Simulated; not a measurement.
# HfC: response to strain, displacements and fields

This session takes HfC and sets out to tighten the relaxation for response calculations, get the zone-centre modes and compute the elastic constants.

Computed with an electronic-structure code (DFT LDA, scalar-relativistic, plane waves, PAW, unless a step's input says otherwise).

2 further runs of the same task are left out: 2 set aside as unsound or not needed.

**Measured values to compare with.**

Hafnium carbide has the rock-salt structure ($Fm\bar{3}m$), with carbon in the octahedral holes of a face-centred cubic hafnium lattice and strong Hf–C bonds of mixed covalent, ionic and metallic character. The phase tolerates many carbon vacancies and its properties shift with carbon content, so the compiled values below are not fine tests of a calculation on stoichiometric HfC.

Reference works give the cubic cell edge as $4.638$ Å [7] and $4.64$ Å [9]; a third prints $4.641$ under the unit kX [8], though the number fits ångströms. At room temperature, zero-point motion and thermal expansion together enlarge the cell by roughly 0.1–0.2% over a static lattice, which is more than these values differ among themselves. The compiled X-ray density is $12.67$ g/cm³ [12], and a handbook gives $12.7$ g/cm³ [11]. An older handbook figure of $12.2$ g/cm³ [10] is too low for the ideal crystal with this cell.

The stiffness of the Hf–C network shows in the elastic modulus, measured by nanoindentation on a hot-pressed polycrystal at room temperature as $428 \pm 32$ GPa [1]. Compiled moduli are $433$ GPa [3] and $464$ GPa [2], the latter for hard-coating material, with a Poisson ratio of $0.18$ [2]. The first lies within the measured uncertainty and the second just above it.

Compiled mean linear expansion coefficients are $6.59 \times 10^{-6}$ K⁻¹ over 0–1200 °C [13] and $6.6 \times 10^{-6}$ K⁻¹ over 20–1500 °C [14]. An older value of $5.60 \times 10^{-6}$ K⁻¹ over 20–1000 °C [9] is low beside later measurements.

For the enthalpy of formation from the elements, compilations give $-230.1$ kJ/mol [4], $-251.04$ kJ/mol at 298 K [6] and $-60.1$ kcal/mol at 298.15 K [5]. The last two nearly coincide once converted, but both may be too negative.

In X-ray photoemission from an oxygen-deficient hafnium oxide film annealed in vacuum, a C 1s component at $282$ eV is attributed to Hf–C bonds, supported by new Hf 4f doublets [15]. It belongs to a carbide surface layer, not to bulk HfC.

Sources

[1] "High-entropy high-hardness metal carbides discovered by entropy descriptors" (2018, arXiv:1811.07730)
[2] a printed reference work, on hard coating materials and their mechanical thermal properties
[3] a printed reference work, on properties of hard compounds for cemented carbide tools
[4] a printed reference work, on thermochemical data of elements and inorganic compounds
[5] a printed reference work, on standard thermochemical properties of inorganic compounds
[6] a printed reference work, on heats of formation of ceramic compounds
[7] a printed reference work, on crystal data of ultrahigh-temperature ceramics and nitrides
[8] a printed reference work, on carbide, nitride and boride phases in superalloys
[9] a printed reference work, on properties of boride, silicide and carbide ceramics
[10] a printed reference work, on composition and properties of non-oxide ceramics
[11] a printed reference work, on thermal and electrical properties of inorganic compounds
[12] a printed reference work, on densities of metal borides and carbides
[13] a printed reference work, on physical properties of refractory transition metal compounds
[14] a printed reference work, on ultra-high temperature boride and carbide ceramics properties
[15] "Hafnium carbide formation in oxygen deficient hafnium oxide thin films" (2016, arXiv:1606.08227)

The values used for the comparison:

A printed reference work, monograph reports, for a bulk crystal of HfC: lattice constant a 4.641 Å.

The runs below are set against these values where they give the same quantity.

## Step 1: The system as given

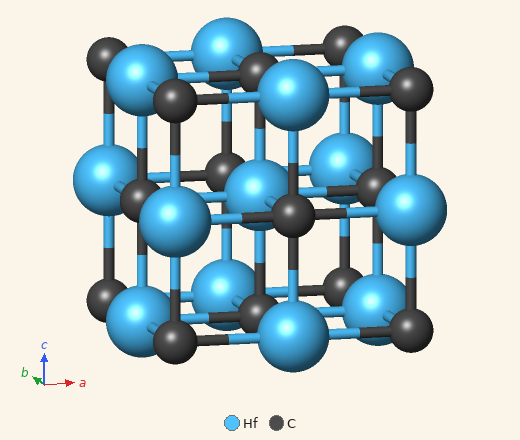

The starting structure, seen slightly off an axis (hafnium blue, carbon dark grey). Atoms on the faces are drawn again on the opposite ones. The cell drawn here is the conventional one.

As a file:

```cif
data_structure
_symmetry_space_group_name_H-M 'P 1'
_symmetry_Int_Tables_number 1
_cell_length_a 3.2334
_cell_length_b 3.2334
_cell_length_c 3.2334
_cell_angle_alpha 60.000
_cell_angle_beta 60.000
_cell_angle_gamma 60.000
_cell_volume 23.90
loop_
_atom_site_label
_atom_site_type_symbol
_atom_site_fract_x
_atom_site_fract_y
_atom_site_fract_z
_atom_site_occupancy
Hf1 Hf 0.50000 0.50000 0.50000 1
C1 C 0.00000 0.00000 0.00000 1
```

It is the result of an earlier relaxation at this level (volume 11.95 Å³/atom; gap on the mesh: none (metal)).

## Step 2: Tight relaxation for the response runs, with the smearing for a metal

The response runs start from a cell at rest, found with their own mesh and filling of the bands.

File input.yaml:

```yaml
crystal:
  lattice:
    - [0.0, 2.2863544594, 2.2863544594]
    - [2.2863544594, 0.0, 2.2863544594]
    - [2.2863544594, 2.2863544594, 0.0]
  atoms:
    - { symbol: Hf, position: [0.5, 0.5, 0.5] }
    - { symbol: C, position: [0.0, 0.0, 0.0] }
basis:
  ecutwfc: 420
kpoints:
  mp_grid: { grid: [16, 16, 16] }
hamiltonian:
  xc: lda
scf:
  occupations: { method: fermi_dirac, width: 0.15 }
output:
  forces: true
  stress: true
  eigenvalues: true
relax:
  adjacent_minimum: "off"
  f_tol: 0.001
  max_steps: 60
  cell: { stress_tol: 0.01 }
```

Launch:

```sh
$ dft run input.yaml --threads 1 --pin off --max-ram 2560MiB --backend cpu --events-out ev --progress --plain --runs-dir out
```

What it wrote, cut to the lines that bear on the results:

```text
Warning: RAYON_NUM_THREADS=1 ignored (pool sized by the plan → 1); use --threads N
[...]
Pseudopotentials: kind: paw
Pseudopotential: Hf, paw, valence charge 26, recommended cutoff 420 eV (normal), Hf.paw
Pseudopotential: C, paw, valence charge 4, recommended cutoff 420 eV (normal), C.paw
Functional definition: SPW92
[...]
Crystal: 2 atoms, lattice volume = 23.903 Å³
Basis set: ecut = 420 eV, 459 PW (Γ)
Bands: 19, of which v1, the nominal top of the filled ones, is band 15 counted from 1 (14 counted from 0)
Symmetry: 48 space group operations
Space group: Fm-3m (ITA 225), of the structure as read, at distance tolerance 2.9e-5 Å
k-points: 145 of 4096
[...]
SCF iter   1: F=—  HF=-15721.893748 eV  |F-HF|=—  |Δ(HF+E_count)|=         —  Δρ=8.52e-3  dr2=2.06e-2  ethr=1.77e-3  ⟨swp⟩=4.7  Hψ=11113  notcnv=0
[...]
relax step   1: F+E_penalty+E_count = -15721.88847253 eV  Δ(F+E_penalty+E_count) = +0.000e0 eV  max|allowed force component| = 2.202e-29 eV/Å  Δτ_max = 0.0000 Å  P = +0.039 GPa  Ω = 23.903 Å³  (8 SCF iters, dr2 threshold 1.00e-7 eV, accepted)
[...]
relax step   3: F+E_penalty+E_count = -15721.88846592 eV  Δ(F+E_penalty+E_count) = -4.669e-6 eV  max|allowed force component| = 1.085e-29 eV/Å  Δτ_max = 0.0000 Å  P = -0.000 GPa  Ω = 23.907 Å³  energy of the carried Pulay correction = -7.054e-6 eV  (3 SCF iters, dr2 threshold 1.57e-9 eV, accepted)
[...]
relax step   4: F+E_penalty+E_count = -15721.88849646 eV  Δ(F+E_penalty+E_count) = -3.054e-5 eV  max|allowed force component| = 2.590e-29 eV/Å  Δτ_max = 0.0000 Å  P = -0.000 GPa  Ω = 23.907 Å³  stress off target by 6.26e-5 GPa  SCF on the basis re-selected at this cell (its energy is not [...]
SCF converged after 5 iterations
Free energy (F): -15721.888496 eV
[...]
E sigma→0 (E₀):  -15721.877122 eV
Entropy (-TS):   -0.022749 eV (-11.375 meV/atom)
Fermi energy:    20.904959 eV
[...]
--- Forces (eV/Å), atoms counted from 1 ---
  atom   1  Hf     0.00000000    -0.00000000     0.00000000
  atom   2  C     -0.00000000     0.00000000     0.00000000
[...]
--- Stress (GPa, compression-positive) ---
       -0.000063      -0.000000      -0.000000
       -0.000000      -0.000063      -0.000000
       -0.000000       0.000000      -0.000063
  P = ⅓ Tr σ = -0.0001 GPa (-0.001 kbar)
--- Band table (eV; the first three rows and the last of 145) ---
  k-point 0: bands = ["-40.0072", "-8.4525", "-8.4525", "-8.4525", "8.4536", "9.9857", "9.9895", "9.9895", "9.9895", "10.0892", "10.0892", "10.0892", "22.0011", "22.0011", "22.0011", "22.1767", "22.1767", "22.1767", "24.3356"]
[...]
--- Relaxed structure (3 steps of the walk, 3 accepted, 1 SCFs on fresh bases) ---
  F+E_penalty+E_count = -15721.88849646 eV   max|allowed force component| = 2.590e-29 eV/Å   (the final SCF, on the basis selected at the relaxed cell)
  cell:  # Å, volume = 23.9070 Å³
    - [4.083365029236855e-34, 2.286467976119643, 2.286467976119643]
    - [2.286467976119643, -7.388289447698604e-34, 2.286467976119643]
    - [2.286467976119643, 2.286467976119643, -1.0438445264515575e-33]
  atoms:
    - { symbol: Hf, position: [0.5, 0.5, 0.5] }
    - { symbol: C, position: [8.911669550143852e-38, -1.131096519801472e-37, -9.93993911365959e-38] }
```

Run time: 13 s. Hardware: 1 thread of Arm Neoverse V2, shared host; peak memory 0.35 GiB.

Relaxation path:

| step | energy from step 1 (eV/cell) | largest force component (eV/Å) | pressure (GPa) | volume (Å³) |
| --- | --- | --- | --- | --- |
| 1 | 0.0000 | 0.0000 | 0.04 | 23.90 |
| 2 | 0.0000 | 0.0000 | -0.03 | 23.91 |
| 3 | 0.0000 | 0.0000 | 0.00 | 23.91 |
| 4 | 0.0000 | 0.0000 | 0.00 | 23.91 |

Step 1 is the start. Step 4 repeats the geometry before it on a plane-wave basis chosen anew for that cell, so its energy need not be comparable with the rows above.

Lengths and angles in the start's conventional setting:

|  | before | after | change |
| --- | --- | --- | --- |
| a (Å) | 4.573 | 4.573 | 0.0 % |
| b (Å) | 4.573 | 4.573 | 0.0 % |
| c (Å) | 4.573 | 4.573 | 0.0 % |
| volume (Å³/atom) | 11.95 | 11.95 | 0.0 % |
| shortest distance (Å) | 2.286 | 2.286 | 0.0 % |
| space group (0.01 Å) | Fm-3m | Fm-3m | same |

The run keeps the 48 symmetry operations of the start, so it could not have lowered the symmetry.

## Step 3: Linear response at Γ

File input.yaml:

```yaml
crystal:
  lattice:
    - [0.0, 2.2864679761, 2.2864679761]
    - [2.2864679761, 0.0, 2.2864679761]
    - [2.2864679761, 2.2864679761, 0.0]
  atoms:
    - { symbol: Hf, position: [0.5, 0.5, 0.5] }
    - { symbol: C, position: [0.0, 0.0, 0.0] }
basis:
  ecutwfc: 420
kpoints:
  mp_grid: { grid: [16, 16, 16] }
hamiltonian:
  xc: lda
scf:
  occupations: { method: fermi_dirac, width: 0.15 }
output:
  eigenvalues: true
phonons:
  method: dfpt
  eigenvectors: true
```

Launch:

```sh
$ dft run input.yaml --threads 1 --pin off --max-ram 2560MiB --backend cpu --events-out ev --progress --plain --runs-dir out
```

What it wrote, cut to the lines that bear on the results:

```text
Warning: RAYON_NUM_THREADS=1 ignored (pool sized by the plan → 1); use --threads N
[...]
[... 4 set-up lines as earlier in the session ...]
[...]
Crystal: 2 atoms, lattice volume = 23.907 Å³
Basis set: ecut = 420 eV, 459 PW (Γ), exchange–correlation on 48×48×48 points (8 copies of the dense FFT grid, shifted against one another)
Bands: 19, of which v1, the nominal top of the filled ones, is band 15 counted from 1 (14 counted from 0)
[... 1 set-up line as earlier in the session ...]
k-points: 349 of 4096 (irreducible under 8 space group operations, time reversal used)
[...]
SCF iter   1: F=—  HF=-15721.893768 eV  |F-HF|=—  |Δ(HF+E_count)|=         —  Δρ=8.52e-3  dr2=2.06e-2  ethr=1.77e-3  ⟨swp⟩=4.7  Hψ=26789  notcnv=0
[...]
Free energy (F): -15721.888497 eV
[...]
E sigma→0 (E₀):  -15721.877122 eV
Entropy (-TS):   -0.022749 eV (-11.375 meV/atom)
Fermi energy:    20.904959 eV
[...]
--- Band table (eV; the first three rows and the last of 349) ---
  k-point 0: bands = ["-40.0072", "-8.4525", "-8.4525", "-8.4525", "8.4536", "9.9857", "9.9895", "9.9895", "9.9895", "10.0892", "10.0892", "10.0892", "22.0011", "22.0011", "22.0011", "22.1767", "22.1767", "22.1767", "24.3356"]
[...]
--- Phonons (Γ-DFPT): 2 representative perturbations + reference, on 349 of 4096 k-points (Σ response iterations 7) ---
  k mesh reduced under 8 symmetry operations, with k and −k counted as one. Each operation leaves every solved perturbation unchanged. A smaller set is not used because it would not reduce the number of displacements times k-points to solve
  ASR residual: 2.331e-4 → 0.000e0 eV/Å²; symmetrization residual: 6.273e-7 eV/Å²
  ASR residual per site (eV/Å²): 2.33e-4 4.27e-5
  Γ frequencies (cm⁻¹): 0.00 0.00 0.00 463.90 463.90 463.90
  non-analytic LO–TO correction: not included (Born effective charges unavailable; polar crystals: no LO–TO splitting at Γ)
```

Wall time 43 s (1 thread of Arm Neoverse V2, shared host); peak memory 0.76 GiB.

Optical levels at the zone centre, without the three acoustic modes (i: imaginary):

```csv
cm⁻¹,THz,modes
464,13.91,3
```

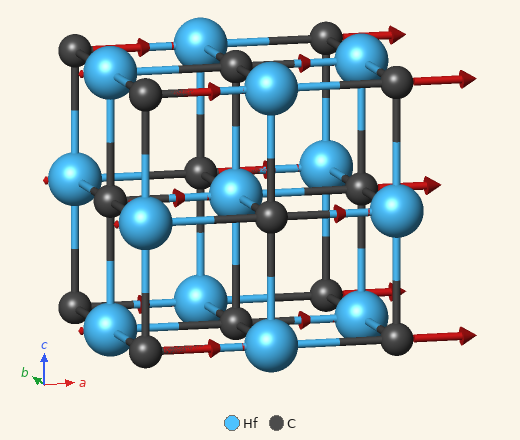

Displacements in the lowest optical mode (464 cm⁻¹), as red arrows in proportion to each atom's move. It is one member of a degenerate level, so its direction within the level is arbitrary.

[end of part 1 of 2]
